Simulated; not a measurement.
**GaAs: Sn on a Ga site**

Aim: make a Sn on a Ga site in a supercell of 32 atoms of GaAs, relax it, in the charges +1, 0, and find its formation energy, moment and surroundings.

Method: DFT PBEsol, scalar-relativistic, plane waves, PAW.

2 further runs of the same task are left out: 2 that didn't finish.

**Experimental background.**

From a printed reference work, textbook, for a bulk crystal of GaAs at 298 K: lattice constant a 5.65325 ± 0.00002 Å.

The runs below are set against these values where they give the same quantity.

**1. The system as given**

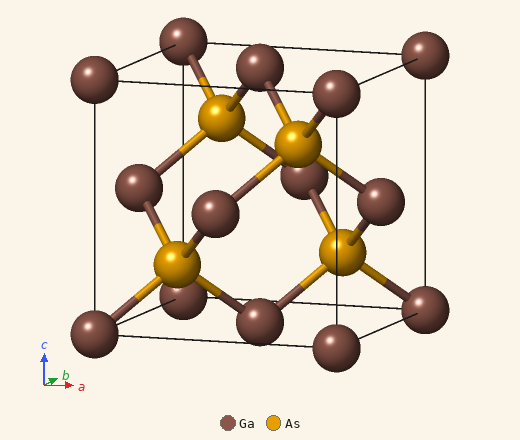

The starting structure, seen slightly off an axis (gallium brown, arsenic amber). Atoms on the faces are drawn again on the opposite ones. The cell drawn here is the conventional one.

Coordinates:

```
Ga As
1.0
     0.00000    2.87509    2.87509
     2.87509    0.00000    2.87509
     2.87509    2.87509    0.00000
Ga As
1 1
Cartesian
  0.0000 0.0000 0.0000
  4.3126 4.3126 4.3126
```

Source of the structure: the Materials Project (structure only).

**2. Quick check of gap, pressure and forces**

Contents of input.yaml:

```yaml
crystal:
  lattice:
    - [0.0, 2.87509105, 2.87509105]
    - [2.87509105, 0.0, 2.87509105]
    - [2.87509105, 2.87509105, 0.0]
  atoms:
    - { symbol: Ga, position: [0.0, 0.0, 0.0] }
    - { symbol: As, position: [0.75, 0.75, 0.75] }
basis:
  ecutwfc: 420
kpoints:
  mp_grid: { grid: [6, 6, 6] }
hamiltonian:
  xc: pbesol
scf:
  occupations: { method: gaussian, width: 0.1 }
output:
  forces: true
  stress: true
  eigenvalues: true
```

Command:

```bash
dft run input.yaml --threads 4 --pin off --max-ram 8192MiB --backend cpu --events-out ev --progress --plain --runs-dir out
```

The log of the run (excerpt; [...] marks lines left out):

```text
Warning: RAYON_NUM_THREADS=4 ignored (pool sized by the plan → 4); use --threads N
[...]
Pseudopotentials: kind: paw
Pseudopotential: Ga, paw, valence charge 13, recommended cutoff 420 eV (normal), Ga.paw
Pseudopotential: As, paw, valence charge 15, recommended cutoff 420 eV (normal), As.paw
Functional definition: PBEsol
[...]
Crystal: 2 atoms, lattice volume = 47.532 Å³
Basis set: ecut = 420 eV, 941 PW (Γ), exchange–correlation on 60×60×60 points (8 copies of the dense FFT grid, shifted against one another)
Bands: 18, of which v1, the nominal top of the filled ones, is band 14 counted from 1 (13 counted from 0)
Symmetry: 24 space group operations
Space group: F-43m (ITA 216), of the structure as read, at distance tolerance 3.6e-5 Å
[...]
SCF converged after 6 iterations
Free energy (F): -8556.811889 eV
[...]
E sigma→0 (E₀):  -8556.811515 eV
Entropy (-TS):   -0.000749 eV (-0.375 meV/atom)
Fermi energy:    7.456700 eV
[...]
--- Forces (eV/Å), atoms counted from 1 ---
  atom   1  Ga    -0.00000000     0.00000000    -0.00000000
  atom   2  As     0.00000000    -0.00000000    -0.00000000
[...]
--- Stress (GPa, compression-positive) ---
       -2.905627      -0.000000      -0.000000
       -0.000000      -2.905627       0.000000
       -0.000000       0.000000      -2.905627
  P = ⅓ Tr σ = -2.9056 GPa (-29.056 kbar)
--- Band table (eV; the first three rows and the last of 16) ---
  k-point 0: bands = ["-27.7195", "-27.7195", "-27.7195", "-27.7113", "-27.7113", "-7.3240", "-7.3240", "-7.3240", "-7.2566", "-7.2566", "-5.0118", "7.3879", "7.3879", "7.3879", "7.4574", "11.0660", "11.0660", "11.0660"]
[...]
```

Run time: 1.1 s. Hardware: 4 threads of Intel Xeon at 2.70GHz, shared host; peak memory 0.36 GiB.

From the probe: pressure -2.9 GPa, largest force 0.00 eV/Å, gap on this mesh 0.07 eV. By this gap the next run takes a mesh of 10×10×10 and a smearing of 0.01 eV.

**3. Full relaxation**

input.yaml: that of step 2 with these lines changed.

```diff
@@ -11,3 +11,3 @@
 kpoints:
-  mp_grid: { grid: [6, 6, 6] }
+  mp_grid: { grid: [10, 10, 10] }
 hamiltonian:
@@ -15,3 +15,3 @@
 scf:
-  occupations: { method: gaussian, width: 0.1 }
+  occupations: { method: gaussian, width: 0.01 }
 output:
@@ -20 +20,6 @@
   eigenvalues: true
+relax:
+  adjacent_minimum: "off"
+  f_tol: 0.005
+  max_steps: 80
+  cell: { stress_tol: 0.05 }
```

Command:

```bash
dft run input.yaml --threads 4 --pin off --max-ram 8192MiB --backend cpu --events-out ev --progress --plain --runs-dir out
```

The log of the run:

```text
Warning: RAYON_NUM_THREADS=4 ignored (pool sized by the plan → 4); use --threads N
Engine: dft, x86_64-unknown-linux-gnu
[... 4 set-up lines as earlier in the session ...]
  exchange = pbesol_x
  correlation = pbesol_c
Crystal: 2 atoms, lattice volume = 47.532 Å³
Basis set: ecut = 420 eV, 941 PW (Γ), exchange–correlation on 60×60×60 points (8 copies of the dense FFT grid, shifted against one another)
Bands: 18, of which v1, the nominal top of the filled ones, is band 14 counted from 1 (13 counted from 0)
[... 2 set-up lines as earlier in the session ...]
k-points: 47 of 1000 (time reversal used)
Non-local potential: Ga, projectors of the file, l = 0: 2, l = 1: 2, l = 2: 3, l = 3: 1
Non-local potential: As, projectors of the file, l = 0: 2, l = 1: 2, l = 2: 3, l = 3: 1
PAW form: soft (Blöchl's): semilocal exchange-correlation on the pseudo side does not see the compensation charge
PAW frozen core: Ga, regenerated for the run's functional, and the local potential with it (the file was generated under x = pbe(κ = 0.804, μ = 0.2195149727645171), c = pbe(β = 0.06672455060314922))
PAW frozen core: As, regenerated for the run's functional, and the local potential with it (the file was generated under x = pbe(κ = 0.804, μ = 0.2195149727645171), c = pbe(β = 0.06672455060314922))
PAW one-centre angular grid: Ga, 590 points (default); XC on 64 Gauss nodes
PAW one-centre angular grid: As, 590 points (default); XC on 64 Gauss nodes
Initial density: superposition of atomic densities (neutral atoms: chi_scale 0, normalization atom), corrected by the library's trained network
Initial wavefunctions: pseudopotential atomic-orbital guess
Functional: x = pbesol(κ = 0.804, μ = 0.12345679012345678), c = pbesol(β = 0.046)
SCF iter   1: F=—  HF=-8556.840425 eV  |F-HF|=—  |Δ(HF+E_count)|=         —  Δρ=3.40e-3  dr2=9.11e-3  ethr=1.77e-3  ⟨swp⟩=6.0  Hψ=3938  notcnv=0
preconditioner: auto → none  [insulator: Δε(μ)=0.058 eV  Ē_g=15.163 eV  σ=0.010 eV  W_gap=1.00  n_scr=14 (ndim 8)  ℏωp=22.9 eV  f_vac=0.105  D(μ)=0.00/eV (n_scr^D=0)  ε∞_Penn≈3.3]
SCF iter   2: F=—  HF=-8556.837264 eV  |F-HF|=—  |Δ(HF+E_count)|=   3.16e-3  Δρ=1.15e-3  dr2=6.42e-4  ethr=3.25e-5  ⟨swp⟩=2.3  Hψ=1637  notcnv=0
SCF iter   3: F=—  HF=-8556.837306 eV  |F-HF|=—  |Δ(HF+E_count)|=   4.21e-5  Δρ=4.42e-4  dr2=1.04e-4  ethr=2.29e-6  ⟨swp⟩=2.0  Hψ=1469  notcnv=0
SCF iter   4: F=—  HF=-8556.837314 eV  |F-HF|=—  |Δ(HF+E_count)|=   7.38e-6  Δρ=2.07e-4  dr2=1.31e-5  ethr=3.72e-7  ⟨swp⟩=2.0  Hψ=1447  notcnv=0
SCF iter   5: F=—  HF=-8556.837326 eV  |F-HF|=—  |Δ(HF+E_count)|=   1.28e-5  Δρ=3.98e-5  dr2=4.47e-7  ethr=4.69e-8  ⟨swp⟩=2.0  Hψ=1269  notcnv=0
SCF iter   6: F=-8556.837327 eV  HF=-8556.837327 eV  |F-HF|=4.39e-9  |Δ(HF+E_count)|=   4.44e-7  Δρ=4.38e-6  dr2=6.06e-9  ethr=3.57e-10  ⟨swp⟩=5.1  Hψ=3657  notcnv=0
SCF 1 converged in 6 iterations: F = -8556.837327 eV  dr2 = 6.06e-9
relax step   1: F+E_penalty+E_count = -8556.83732673 eV  Δ(F+E_penalty+E_count) = +0.000e0 eV  max|allowed force component| = 1.399e-16 eV/Å  Δτ_max = 0.0000 Å  P = -2.971 GPa  Ω = 47.532 Å³  (6 SCF iters, dr2 threshold 1.00e-7 eV, accepted)
[... 12 lines left out ...]
relax step   2: F+E_penalty+E_count = -8556.85884783 eV  Δ(F+E_penalty+E_count) = -2.152e-2 eV  max|allowed force component| = 3.867e-17 eV/Å  Δτ_max = 0.0000 Å  P = -0.439 GPa  Ω = 45.600 Å³  energy of the carried Pulay correction = +3.478e-4 eV  (5 SCF iters, dr2 threshold 2.00e-7 eV, accepted)
[... 20 lines left out ...]
relax step   4: F+E_penalty+E_count = -8556.85891084 eV  Δ(F+E_penalty+E_count) = +3.950e-4 eV  max|allowed force component| = 4.568e-17 eV/Å  Δτ_max = 0.0000 Å  P = +0.040 GPa  Ω = 45.281 Å³  stress off target by 4.04e-2 GPa  SCF on the basis re-selected at this cell (its energy is not comparable with the rows above)  (6 SCF iters)
[... 1 line left out ...]
SCF converged after 6 iterations
Free energy (F): -8556.858911 eV
Harris-Foulkes:  -8556.858911 eV  (|F-HF|=3.64e-12)
Internal energy: -8556.858911 eV  (E = F + TS)
E sigma→0 (E₀):  -8556.858911 eV
Fermi energy:    8.231645 eV
--- Per-component energies (eV) ---
  E_band       = -316.977091
  E_kinetic    = 219.360311
  E_local      = -3922.110597  (includes V_loc(G=0)·N_el)
  E_nonlocal   = -242.304892
  E_hartree    = 1973.019012
  E_xc         = -147.231758
  E_vxc        = -137.416392  (∫ρ·V_xc dr)
  E_paw        = -3742.720979  (= ΣΔE_a)
  E_vpaw       = -180.543370  (= ΣTr[D̂ρ^β])
  E_aug_tail   = -0.000137  (compensation charges beyond the density's cutoff)
  E_ewald      = -2696.699278
  E_core_change = 1.829407  (= ΣΔE_core)
  E_smearing   = -0.000000  (= −TS)
  E_closure    = 0.000000  (closes the sum)
  Σ components = -8556.858911   (vs F -8556.858911, Δ=0.00e0)
--- Forces (eV/Å), atoms counted from 1 ---
  atom   1  Ga    -0.00000000    -0.00000000     0.00000000
  atom   2  As     0.00000000    -0.00000000    -0.00000000
  max |Σ_I F_I| component: 7.52e-17 eV/Å
--- Stress (GPa, compression-positive) ---
        0.040418       0.000000       0.000000
        0.000000       0.040418       0.000000
        0.000000       0.000000       0.040418
  P = ⅓ Tr σ = 0.0404 GPa (0.404 kbar)
--- Band table (eV; the first three rows and the last of 47) ---
  k-point 0: bands = ["-27.1484", "-27.1484", "-27.1484", "-27.1385", "-27.1385", "-6.7601", "-6.7601", "-6.7601", "-6.6813", "-6.6813", "-4.7173", "8.0189", "8.0189", "8.0189", "8.4441", "11.7192", "11.7192", "11.7192"]
  k-point 1: bands = ["-27.1483", "-27.1483", "-27.1483", "-27.1384", "-27.1384", "-6.7692", "-6.7577", "-6.7577", "-6.6814", "-6.6814", "-4.5996", "6.4793", "7.8595", "7.8595", "9.4331", "11.9532", "11.9552", "11.9552"]
  k-point 2: bands = ["-27.1483", "-27.1481", "-27.1481", "-27.1384", "-27.1384", "-6.7913", "-6.7520", "-6.7520", "-6.6814", "-6.6814", "-4.2618", "4.6975", "7.5164", "7.5164", "9.5338", "12.4144", "12.4144", "13.0993"]
  k-point 46: bands = ["-27.1483", "-27.1474", "-27.1466", "-27.1386", "-27.1378", "-6.8615", "-6.7268", "-6.7156", "-6.6938", "-6.6764", "-2.1634", "1.3618", "4.5348", "4.7075", "11.8493", "12.0085", "14.2507", "14.6381"]
--- Relaxed structure (3 steps of the walk, 3 accepted, 1 SCFs on fresh bases) ---
  F+E_penalty+E_count = -8556.85891084 eV   max|allowed force component| = 4.568e-17 eV/Å   (the final SCF, on the basis selected at the relaxed cell)
  cell:  # Å, volume = 45.2812 Å³
    - [1.4681040669780419e-33, 2.8289764101095765, 2.8289764101095765]
    - [2.8289764101095765, 8.550671192702912e-33, 2.8289764101095765]
    - [2.8289764101095765, 2.8289764101095765, 7.694011769672341e-33]
  atoms:
    - { symbol: Ga, position: [1.1904103020800506e-33, -1.3160104511858005e-33, -1.1401702424377507e-33] }
    - { symbol: As, position: [0.7499999999999999, 0.7499999999999999, 0.7499999999999999] }
```

Wall time 8.1 s (4 threads of Intel Xeon at 2.70GHz, shared host); peak memory 0.44 GiB.

The steps of the relaxation:

| step | E - E(step 1) (eV/cell) | largest force component (eV/Å) | pressure (GPa) | volume (Å³) |
| --- | --- | --- | --- | --- |
| 1 | 0.0000 | 0.0000 | -2.97 | 47.53 |
| 2 | -0.0215 | 0.0000 | -0.44 | 45.60 |
| 3 | -0.0220 | 0.0000 | 0.04 | 45.28 |
| 4 | -0.0216 | 0.0000 | 0.04 | 45.28 |

Step 1 is the start. Step 4 repeats the geometry before it on a plane-wave basis chosen anew for that cell, so its energy need not be comparable with the rows above.

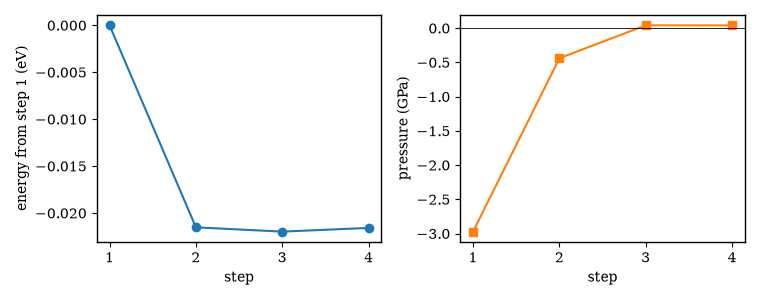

Energy and pressure along the relaxation.

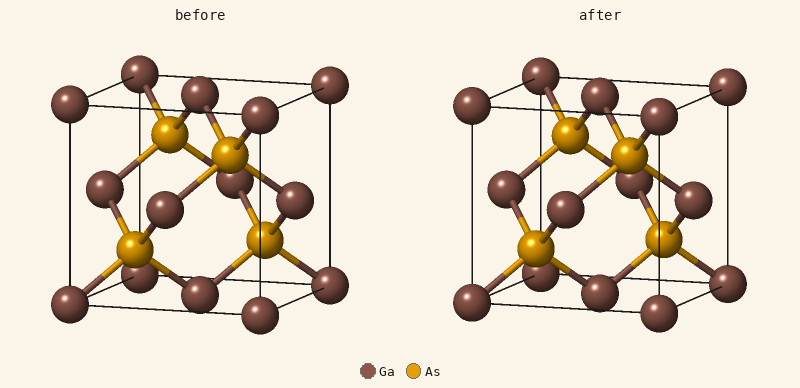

The structure before (left) and after (right) the relaxation, drawn at the same scale. The change is too small to see at this scale.

Lengths and angles in the start's conventional setting:

|  | before | after | change |
| --- | --- | --- | --- |
| a (Å) | 5.750 | 5.658 | -1.6 % |
| b (Å) | 5.750 | 5.658 | -1.6 % |
| c (Å) | 5.750 | 5.658 | -1.6 % |
| volume (Å³/atom) | 23.77 | 22.64 | -4.7 % |
| shortest distance (Å) | 2.490 | 2.450 | -1.6 % |
| space group (0.01 Å) | F-43m | F-43m | same |

The run keeps the 24 symmetry operations of the start, so it could not have lowered the symmetry.

**4. Seeking the band edges of the host**

Contents of input.yaml:

```yaml
crystal:
  lattice:
    - [0.0, 2.8289764101, 2.8289764101]
    - [2.8289764101, 0.0, 2.8289764101]
    - [2.8289764101, 2.8289764101, 0.0]
  atoms:
    - { symbol: Ga, position: [0.0, 0.0, 0.0] }
    - { symbol: As, position: [0.75, 0.75, 0.75] }
basis:
  ecutwfc: 420
  xc_grid: 2
kpoints:
  mp_grid: { grid: [10, 10, 10] }
  band_path: { path: [VBM, CBM], npoints: 2 }
hamiltonian:
  xc: pbesol
scf:
  occupations: { method: gaussian, width: 0.02 }
output:
  forces: true
  stress: true
  eigenvalues: true
```

Command:

```bash
dft run input.yaml --threads 4 --pin off --max-ram 8192MiB --backend cpu --events-out ev --progress --plain --runs-dir out
```

The log of the run (excerpt; [...] marks lines left out):

```text
[...]
SCF converged after 6 iterations
Free energy (F): -8556.858911 eV
[...]
E sigma→0 (E₀):  -8556.858911 eV
Fermi energy:    8.232068 eV
[...]
--- Forces (eV/Å), atoms counted from 1 ---
  atom   1  Ga    -0.00000000    -0.00000000    -0.00000000
  atom   2  As     0.00000000    -0.00000000    -0.00000000
[...]
--- Stress (GPa, compression-positive) ---
        0.040338       0.000000      -0.000000
        0.000000       0.040338       0.000000
       -0.000000       0.000000       0.040338
  P = ⅓ Tr σ = 0.0403 GPa (0.403 kbar)
--- Band table (eV; the first three rows and the last of 47) ---
  k-point 0: bands = ["-27.1482", "-27.1482", "-27.1482", "-27.1383", "-27.1383", "-6.7599", "-6.7599", "-6.7599", "-6.6811", "-6.6811", "-4.7172", "8.0189", "8.0189", "8.0189", "8.4442", "11.7193", "11.7193", "11.7193"]
[...]
```

It took 3 s on 4 threads of Intel Xeon at 2.70GHz, shared host; peak memory 0.4 GiB.

Valence top (0.000, 0.000, 0.000), conduction bottom (0.000, 0.000, 0.000) in fractional k; the gap is 0.425 eV.

(Continued in part 2 of 3.)
